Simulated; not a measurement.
# Sn: a two-dimensional strain map

This session takes Sn and sets out to strain the cell in the xy plane and along z independently.

Method: DFT PBE, scalar-relativistic, plane waves, PAW.

7 further runs of the same task are left out: 2 that didn't finish, 5 set aside as unsound or not needed. Runs told in other sessions of the task aren't counted.

**What is known from experiment.**

Gray tin (α-Sn): measured properties of the diamond-structure phase

In gray tin each atom is bound covalently to four tetrahedral neighbours in the diamond structure (Fd-3m), and reference works give a cubic lattice constant of 6.4892 Å at room temperature [4] and a density of 5.75 g/cm³ [7]. This open structure is the stable one only below the transition to metallic white tin at 286.2 K, so gray tin at room temperature is metastable.

The two phases lie close in energy. Forming gray tin from white tin at the transition has a compiled enthalpy of −2.25 kJ/mol [2]. That figure includes the thermal and zero-point energies of both phases, whose difference is not negligible beside so small a quantity, and it should not be equated with a static energy difference.

The lattice vibrations were measured on a bulk crystal at 90 K by inelastic neutron scattering, and the frequencies are quoted here from a compilation. The optical mode at Γ lies at 6.00 ± 0.06 THz [1]. At X the modes are TA 1.25 ± 0.06, LA/LO 4.67 ± 0.06 and TO 5.51 ± 0.08 THz; at L they are TA 1.00 ± 0.04, LA 4.15 ± 0.04, LO 4.89 ± 0.08 and TO 5.74 ± 0.12 THz [1]. The compiled molar heat capacity at constant pressure is 19.09 J/(mol K) at 100 K [1] and 25.656 J/(mol K) at the transition [2]. A compiled standard entropy of 44.8 J/(mol K) [8] is slightly above the usual value, near 44.

The bonding leaves no gap between filled and empty states: the compiled band gap at 300 K is 0.0 eV [6], as expected of a zero-gap semimetal. The light electron at Γ8 has a density-of-states mass of 0.0236 ± 0.0002 m₀ at 1.3 K [10]. Interband magnetoreflection gives hole masses of 0.195 m₀ at Γ8 and 0.058 m₀ at Γ7 [10]. Infrared reflectance at room temperature gives a high-frequency dielectric constant of 24 [9].

At higher energies, reflectance shows a valence-band splitting of 0.47 eV in the E1 peak [14]. The same compilation places the X4 to X1 transition at 3.5 eV at room temperature [14], but this is an old assignment of the E2 peak, and the number is safer as a peak position than as a level separation at X.

One value comes from a strained film. For 20 nm of α-Sn grown by molecular-beam epitaxy on InSb(100), under about 0.22 % in-plane compression, conversion electron Mössbauer spectroscopy at room temperature gives a ¹¹⁹Sn isomer shift of 2.13 ± 0.01 mm/s relative to SnO₂ [5]. The α-Sn peak dominates the spectra, with a small SnO₂ peak beside it [5].

Some values filed under gray tin belong to white tin and are no test of the diamond structure. Among them are the superconducting critical temperature of 3.722 ± 0.001 K [13], the resistivity of 11.4 × 10⁻⁶ Ω cm at 20 °C [11] and the sublimation enthalpy of 301.2 ± 1.7 kJ/mol at 298.15 K [3]. A linear expansion coefficient of 21.2 × 10⁻⁶ /K at room temperature [12] probably belongs there too, since gray tin expands far less.

Sources

[1] a printed reference work, on heat capacities and phonon frequencies of group IV semiconductors
[2] a printed reference work, on thermodynamic properties of polymorphic elements and minerals
[3] a printed reference work, on standard thermochemical values of elements and compounds
[4] a printed reference work, on crystal structure and properties of common semiconductors
[5] "Structural and electronic properties of the pure and stable elemental 3D topological Dirac semimetal $\alpha$-Sn" (2019, arXiv:1912.01470)
[6] a printed reference work, on band gaps and properties of common semiconductors
[7] a printed reference work, on properties of elemental and III-V semiconductors
[8] a printed reference work, on standard thermodynamic properties of inorganic and organic substances
[9] a printed reference work, on dielectric, optical and structural data of semiconductors
[10] a printed reference work, on effective masses and transport in group IV semiconductors
[11] a printed reference work, on electrical resistivities of metals, alloys and insulators
[12] a printed reference work, on dielectric and thermal expansion data for electronic materials
[13] a printed reference work, on critical temperatures and properties of superconducting elements
[14] a printed reference work, on interband reflectance and modulation spectroscopy of semiconductors

The runs below aren't set against these values.

### 1 The starting structure

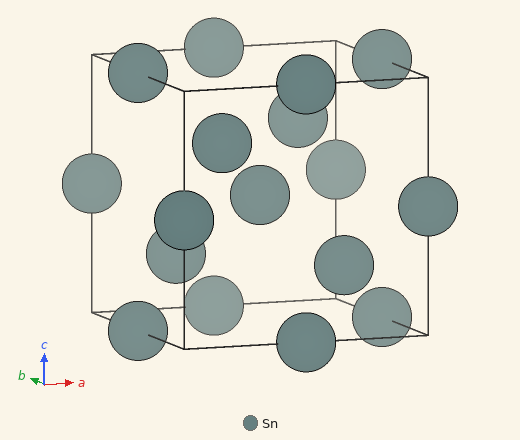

The starting structure, seen slightly off an axis (tin teal). The cell drawn here is the conventional one.

Structure file:

```xyz
2
Lattice="0.0000 3.3281 3.3281 3.3281 0.0000 3.3281 3.3281 3.3281 0.0000" Properties=species:S:1:pos:R:3 pbc="T T T"
Sn    3.3281    3.3281    3.3281
Sn    4.9922    4.9922    4.9922
```

It is the result of an earlier relaxation at this level (volume 36.86 Å³/atom; gap on the mesh: none (metal)).

### 2 Zero of energy

Reference values: F = -12048.4263 eV; pressure -0.03 GPa; largest force 0.000 eV/Å; gap on the mesh none (metal). It was computed beforehand with the settings of the runs below.

### 3 Setting up a two-dimensional strain map

The cell is strained by p along both x and y and by q along z, with fractional coordinates fixed.

### 4 Point p = -0.080, q = -0.080

Input file input.yaml:

```yaml
crystal:
  lattice:
    - [0.0, 3.0618959581, 3.0618959581]
    - [3.0618959581, 0.0, 3.0618959581]
    - [3.0618959581, 3.0618959581, 0.0]
  atoms:
    - { symbol: Sn, position: [0.5, 0.5, 0.5] }
    - { symbol: Sn, position: [0.75, 0.75, 0.75] }
basis:
  ecutwfc: 420
kpoints:
  mp_grid: { grid: [16, 16, 16] }
hamiltonian:
  xc: pbe
scf:
  occupations: { method: gaussian, width: 0.15 }
output:
  forces: true
  stress: true
  eigenvalues: true
```

Launch:

```console
dft run input.yaml --threads 2 --pin off --max-ram 5120MiB --backend cpu --events-out ev --progress --plain --runs-dir out
```

Output, cut to the lines that bear on the results:

```text
Warning: RAYON_NUM_THREADS=2 ignored (pool sized by the plan → 2); use --threads N
[...]
Pseudopotentials: kind: paw
Pseudopotential: Sn, paw, valence charge 14, recommended cutoff 420 eV (normal), Sn.paw
Functional definition: PBE
[...]
Crystal: 2 atoms, lattice volume = 57.412 Å³
Basis set: ecut = 420 eV, 1139 PW (Γ), exchange–correlation on 60×60×60 points (8 copies of the dense FFT grid, shifted against one another)
Bands: 18, of which v1, the nominal top of the filled ones, is band 14 counted from 1 (13 counted from 0)
Symmetry: 48 space group operations
Space group: Fd-3m (ITA 227), of the structure as read, at distance tolerance 3.9e-5 Å
k-points: 145 of 4096
[...]
SCF converged after 6 iterations
Free energy (F): -12047.774130 eV
[...]
E sigma→0 (E₀):  -12047.774033 eV
Entropy (-TS):   -0.000196 eV (-0.098 meV/atom)
Fermi energy:    10.488859 eV
[...]
--- Forces (eV/Å), atoms counted from 1 ---
  atom   1  Sn    -0.00000000     0.00000000    -0.00000000
  atom   2  Sn     0.00000000     0.00000000    -0.00000000
[...]
--- Stress (GPa, compression-positive) ---
       16.377289       0.000000       0.000000
       -0.000000      16.377289      -0.000000
        0.000000      -0.000000      16.377289
  P = ⅓ Tr σ = 16.3773 GPa (163.773 kbar)
--- Band table (eV; the first three rows and the last of 145) ---
  k-point 0: bands = ["-11.8825", "-11.8825", "-11.8825", "-11.7950", "-11.7950", "-11.3100", "-11.3100", "-11.3100", "-11.2716", "-11.2716", "-1.6328", "10.3706", "10.3706", "10.3706", "10.9165", "12.4262", "12.4262", "12.4262"]
[...]
```

Run time: 7.2 s. Hardware: 2 threads of Intel Xeon at 2.50GHz (Skylake/Cascade Lake), shared host; peak memory 0.43 GiB.

### 5 Changed: n_extra_bands 32, accuracy high

input.yaml, as its differences from that of step 4:

```diff
@@ -16,5 +16,7 @@
   occupations: { method: gaussian, width: 0.15 }
+  n_extra_bands: 32
 output:
   forces: true
+  eigenvalues: true
   stress: true
-  eigenvalues: true
+accuracy: high
```

Launch:

```console
dft run input.yaml --threads 2 --pin off --max-ram 5120MiB --backend cpu --events-out ev --progress --plain --runs-dir out
```

Output, cut to the lines that bear on the results:

```text
Warning: RAYON_NUM_THREADS=2 ignored (pool sized by the plan → 2); use --threads N
scf.n_extra_bands = 32 over 14 filled bands (N_el = 28.0): the run solves 46 bands
[...]
Pseudopotentials: kind: paw
Pseudopotential: Sn, paw, valence charge 14, recommended cutoff 420 eV (normal), Sn.paw
Functional definition: PBE
[...]
Crystal: 2 atoms, lattice volume = 57.412 Å³
[...]
E sigma→0 (E₀):  -12047.774033 eV
Entropy (-TS):   -0.000196 eV (-0.098 meV/atom)
Fermi energy:    10.488872 eV
[...]
--- Forces (eV/Å), atoms counted from 1 ---
  atom   1  Sn     0.00000000     0.00000000     0.00000000
  atom   2  Sn    -0.00000000    -0.00000000     0.00000000
[...]
--- Stress (GPa, compression-positive) ---
       16.377261       0.000000      -0.000000
        0.000000      16.377261       0.000000
       -0.000000      -0.000000      16.377261
  P = ⅓ Tr σ = 16.3773 GPa (163.773 kbar)
--- Band table (eV; the first three rows and the last of 145) ---
[...]
```

Run time: 15 s. Hardware: 2 threads of Intel Xeon at 2.50GHz (Skylake/Cascade Lake), shared host; peak memory 0.57 GiB.

```tsv
run	ending	energy change	pressure (GPa)	gap (eV)	force (eV/Å)	cycles	time
step 4	converged	0	16.4	0.29	0.00	6	7.2 s
variant	converged	0.0 meV/atom	16.4	0.29	0.00	8	15 s
```

The changed input (band count and accuracy level) leaves the energy the same to the digits printed. Cost: 8 SCF cycles against 6, 15 s against 7.2 s.

### 6 At p = -0.080, q = 0.000

input.yaml, as its differences from that of step 4:

```diff
@@ -2,4 +2,4 @@
   lattice:
-    - [0.0, 3.0618959581, 3.0618959581]
-    - [3.0618959581, 0.0, 3.0618959581]
+    - [0.0, 3.0618959581, 3.3281477805]
+    - [3.0618959581, 0.0, 3.3281477805]
     - [3.0618959581, 3.0618959581, 0.0]
@@ -20 +20,5 @@
   eigenvalues: true
+  write_density: true
+  write_potential: true
+  elf: true
+  volumetric_format: npy
```

Launch:

```console
dft run input.yaml --threads 2 --pin off --max-ram 5120MiB --backend cpu --events-out ev --progress --plain --runs-dir out
```

Output, cut to the lines that bear on the results:

```text
Warning: RAYON_NUM_THREADS=2 ignored (pool sized by the plan → 2); use --threads N
[...]
Pseudopotentials: kind: paw
Pseudopotential: Sn, paw, valence charge 14, recommended cutoff 420 eV (normal), Sn.paw
Functional definition: PBE
[...]
Crystal: 2 atoms, lattice volume = 62.404 Å³
Basis set: ecut = 420 eV, 1251 PW (Γ), exchange–correlation on 64×64×60 points (8 copies of the dense FFT grid, shifted against one another)
[...]
  atom   2  Sn     0.00000000     0.00000000     0.00000000
[...]
--- Stress (GPa, compression-positive) ---
        9.754914       0.000000       0.000000
        0.000000       9.754914      -0.000000
        0.000000       0.000000       6.899135
  P = ⅓ Tr σ = 8.8030 GPa (88.030 kbar)
--- Band table (eV; the first three rows and the last of 349) ---
  k-point 0: bands = ["-12.8639", "-12.8639", "-12.8188", "-12.7881", "-12.7639", "-12.4261", "-12.3840", "-12.3740", "-12.3740", "-12.3595", "-2.1908", "8.6982", "9.0007", "9.3494", "9.3494", "11.1280", "11.1280", "11.4623"]
[...]
```

It took 26 s on 2 threads of Intel Xeon at 2.50GHz (Skylake/Cascade Lake), shared host; peak memory 0.6 GiB.

Axes a, b and c in the maps are those of this run's conventional cell (a, b, c = 4.330, 4.330, 6.656 Å).

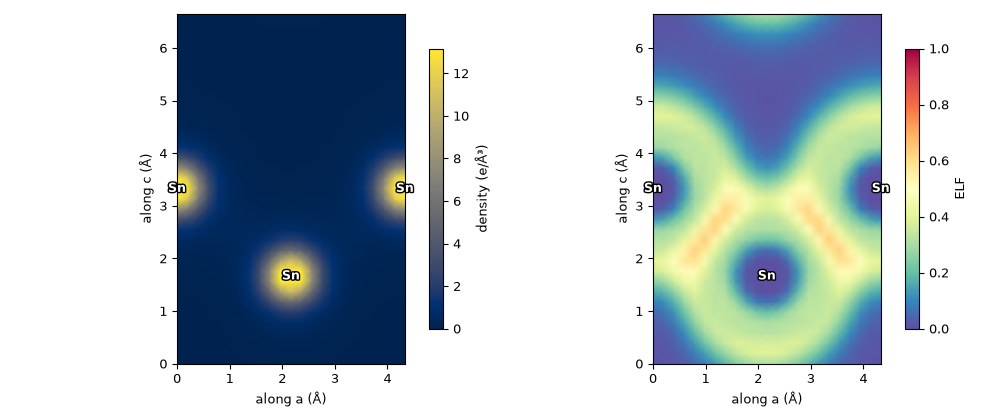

Density (left) and ELF (right) in a lattice plane of the grid's cell (edges 4.33 and 6.66 Å, at 0.000 of the third edge), which holds Sn. Only atoms in the plane are labelled; the density scale stops at 13.17 e/Å³. Both are smooth fields of the valence electrons: close to the nuclei they are not physical.

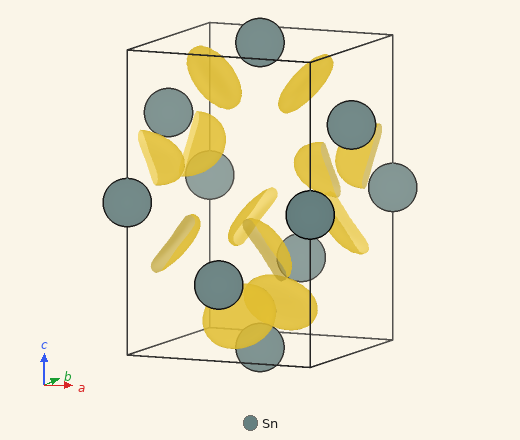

Surface of ELF = 0.56, drawn in one cell.

Outside the cores ELF peaks at 0.64 on the Sn–Sn line, 1.4 Å from Sn; 0.62 between the atoms, 1.4 Å from Sn.

### 7 p = -0.080, q = 0.080

input.yaml, as its differences from that of step 6:

```diff
@@ -2,4 +2,4 @@
   lattice:
-    - [0.0, 3.0618959581, 3.3281477805]
-    - [3.0618959581, 0.0, 3.3281477805]
+    - [0.0, 3.0618959581, 3.5943996029]
+    - [3.0618959581, 0.0, 3.5943996029]
     - [3.0618959581, 3.0618959581, 0.0]
@@ -20,5 +20 @@
   eigenvalues: true
-  write_density: true
-  write_potential: true
-  elf: true
-  volumetric_format: npy
```

Launch:

```console
dft run input.yaml --threads 2 --pin off --max-ram 5120MiB --backend cpu --events-out ev --progress --plain --runs-dir out
```

Output, cut to the lines that bear on the results:

```text
Warning: RAYON_NUM_THREADS=2 ignored (pool sized by the plan → 2); use --threads N
[...]
Pseudopotentials: kind: paw
Pseudopotential: Sn, paw, valence charge 14, recommended cutoff 420 eV (normal), Sn.paw
Functional definition: PBE
[...]
Crystal: 2 atoms, lattice volume = 67.396 Å³
Basis set: ecut = 420 eV, 1301 PW (Γ), exchange–correlation on 64×64×60 points (8 copies of the dense FFT grid, shifted against one another)
[...]
  atom   2  Sn    -0.00000000    -0.00000000     0.00000000
[...]
--- Stress (GPa, compression-positive) ---
        5.696774       0.000000       0.000000
        0.000000       5.696774       0.000000
        0.000000       0.000000       0.027873
  P = ⅓ Tr σ = 3.8071 GPa (38.071 kbar)
--- Band table (eV; the first three rows and the last of 349) ---
  k-point 0: bands = ["-13.7080", "-13.7080", "-13.6497", "-13.6401", "-13.6163", "-13.3849", "-13.3444", "-13.3077", "-13.3044", "-13.3044", "-2.6436", "7.2427", "7.2619", "8.5189", "8.5189", "10.0664", "10.0664", "10.6935"]
[...]
```

Run time: 23 s. Hardware: 2 threads of Intel Xeon at 2.50GHz (Skylake/Cascade Lake), shared host; peak memory 0.61 GiB.

### 8 Point p = 0.000, q = -0.080

input.yaml, as its differences from that of step 7:

```diff
@@ -2,5 +2,5 @@
   lattice:
-    - [0.0, 3.0618959581, 3.5943996029]
-    - [3.0618959581, 0.0, 3.5943996029]
-    - [3.0618959581, 3.0618959581, 0.0]
+    - [0.0, 3.3281477805, 3.0618959581]
+    - [3.3281477805, 0.0, 3.0618959581]
+    - [3.3281477805, 3.3281477805, 0.0]
   atoms:
@@ -20 +20,5 @@
   eigenvalues: true
+  write_density: true
+  write_potential: true
+  elf: true
+  volumetric_format: npy
```

Launch:

```console
dft run input.yaml --threads 2 --pin off --max-ram 5120MiB --backend cpu --events-out ev --progress --plain --runs-dir out
```

Output, cut to the lines that bear on the results:

```text
[...]
SCF converged after 7 iterations
Free energy (F): -12048.339693 eV
[...]
E sigma→0 (E₀):  -12048.339049 eV
Entropy (-TS):   -0.001288 eV (-0.644 meV/atom)
Fermi energy:    7.991943 eV
[...]
--- Forces (eV/Å), atoms counted from 1 ---
  atom   1  Sn     0.00000000     0.00000000     0.00000000
  atom   2  Sn     0.00000000     0.00000000     0.00000000
[...]
--- Stress (GPa, compression-positive) ---
        2.858622       0.000000       0.000000
        0.000000       2.858622       0.000000
        0.000000      -0.000000       4.898457
  P = ⅓ Tr σ = 3.5386 GPa (35.386 kbar)
--- Band table (eV; the first three rows and the last of 349) ---
  k-point 0: bands = ["-13.7990", "-13.7616", "-13.7616", "-13.7224", "-13.7053", "-13.4204", "-13.4204", "-13.4115", "-13.3802", "-13.3714", "-2.7180", "7.2955", "7.8381", "7.8381", "8.3495", "9.8853", "10.2287", "10.2287"]
[...]
```

Wall time 28 s (2 threads of Intel Xeon at 2.50GHz (Skylake/Cascade Lake), shared host); peak memory 0.62 GiB.

Axes a, b and c in the maps are those of this run's conventional cell (a, b, c = 4.707, 4.707, 6.124 Å).

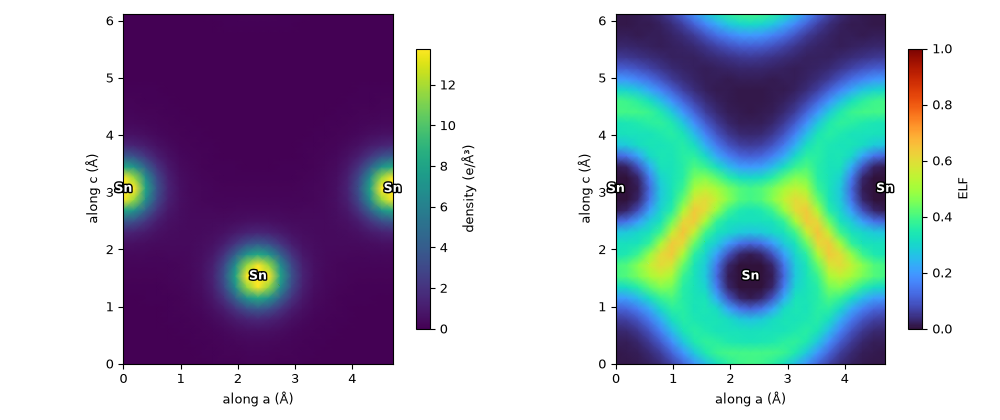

Density (left) and ELF (right) in a lattice plane of the grid's cell (edges 4.71 and 6.12 Å, at 0.000 of the third edge), which holds Sn. Only atoms in the plane are labelled; the density scale stops at 13.78 e/Å³. Both are smooth fields of the valence electrons: close to the nuclei they are not physical.

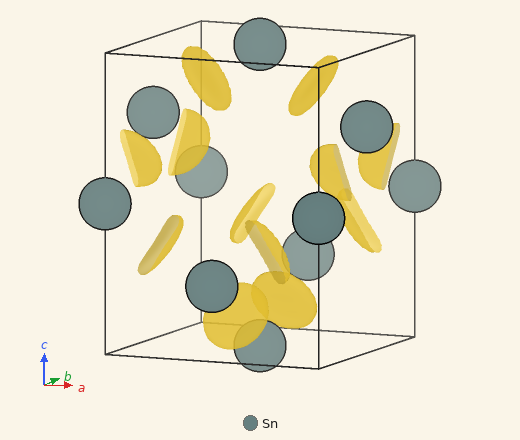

Surface of ELF = 0.59, drawn in one cell.

The highest ELF values outside the cores: 0.65 on the Sn–Sn line, 1.4 Å from Sn.

### 9 Point p = 0.000, q = 0.080

input.yaml, as its differences from that of step 8:

```diff
@@ -2,4 +2,4 @@
   lattice:
-    - [0.0, 3.3281477805, 3.0618959581]
-    - [3.3281477805, 0.0, 3.0618959581]
+    - [0.0, 3.3281477805, 3.5943996029]
+    - [3.3281477805, 0.0, 3.5943996029]
     - [3.3281477805, 3.3281477805, 0.0]
```

Launch:

```console
dft run input.yaml --threads 2 --pin off --max-ram 5120MiB --backend cpu --events-out ev --progress --plain --runs-dir out
```

Output, cut to the lines that bear on the results:

```text
[...]
SCF converged after 7 iterations
Free energy (F): -12048.351908 eV
[...]
E sigma→0 (E₀):  -12048.350644 eV
Entropy (-TS):   -0.002529 eV (-1.265 meV/atom)
Fermi energy:    6.045770 eV
[...]
--- Forces (eV/Å), atoms counted from 1 ---
  atom   1  Sn     0.00000000     0.00000000     0.00000000
  atom   2  Sn    -0.00000000     0.00000000     0.00000000
[...]
--- Stress (GPa, compression-positive) ---
       -1.542782       0.000000       0.000000
        0.000000      -1.542782       0.000000
        0.000000       0.000000      -3.811722
  P = ⅓ Tr σ = -2.2991 GPa (-22.991 kbar)
--- Band table (eV; the first three rows and the last of 349) ---
  k-point 0: bands = ["-15.4168", "-15.4168", "-15.4022", "-15.3715", "-15.3711", "-15.1922", "-15.1855", "-15.1637", "-15.1595", "-15.1595", "-3.6239", "4.3548", "5.8038", "6.2898", "6.2898", "8.0797", "8.0797", "8.3836"]
[...]
```

Wall time 33 s (2 threads of Intel Xeon at 2.50GHz (Skylake/Cascade Lake), shared host); peak memory 0.68 GiB.

The maps below are laid out on this run's own conventional cell (a, b, c = 4.707, 4.707, 7.189 Å).

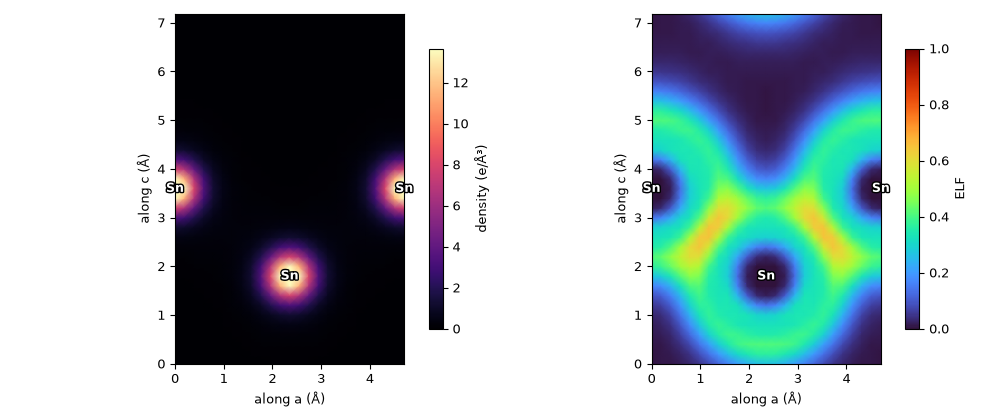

Density (left) and ELF (right) in a lattice plane of the grid's cell (edges 4.71 and 7.19 Å, at 0.000 of the third edge), which holds Sn. Only atoms in the plane are labelled; the density scale stops at 13.66 e/Å³. Both are smooth fields of the valence electrons: close to the nuclei they are not physical.

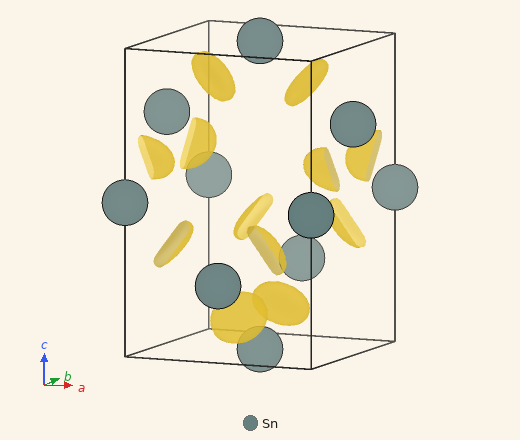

Surface of ELF = 0.59, drawn in one cell.

The highest ELF values outside the cores: 0.65 on the Sn–Sn line, 1.4 Å from Sn.

[end of part 1 of 3]
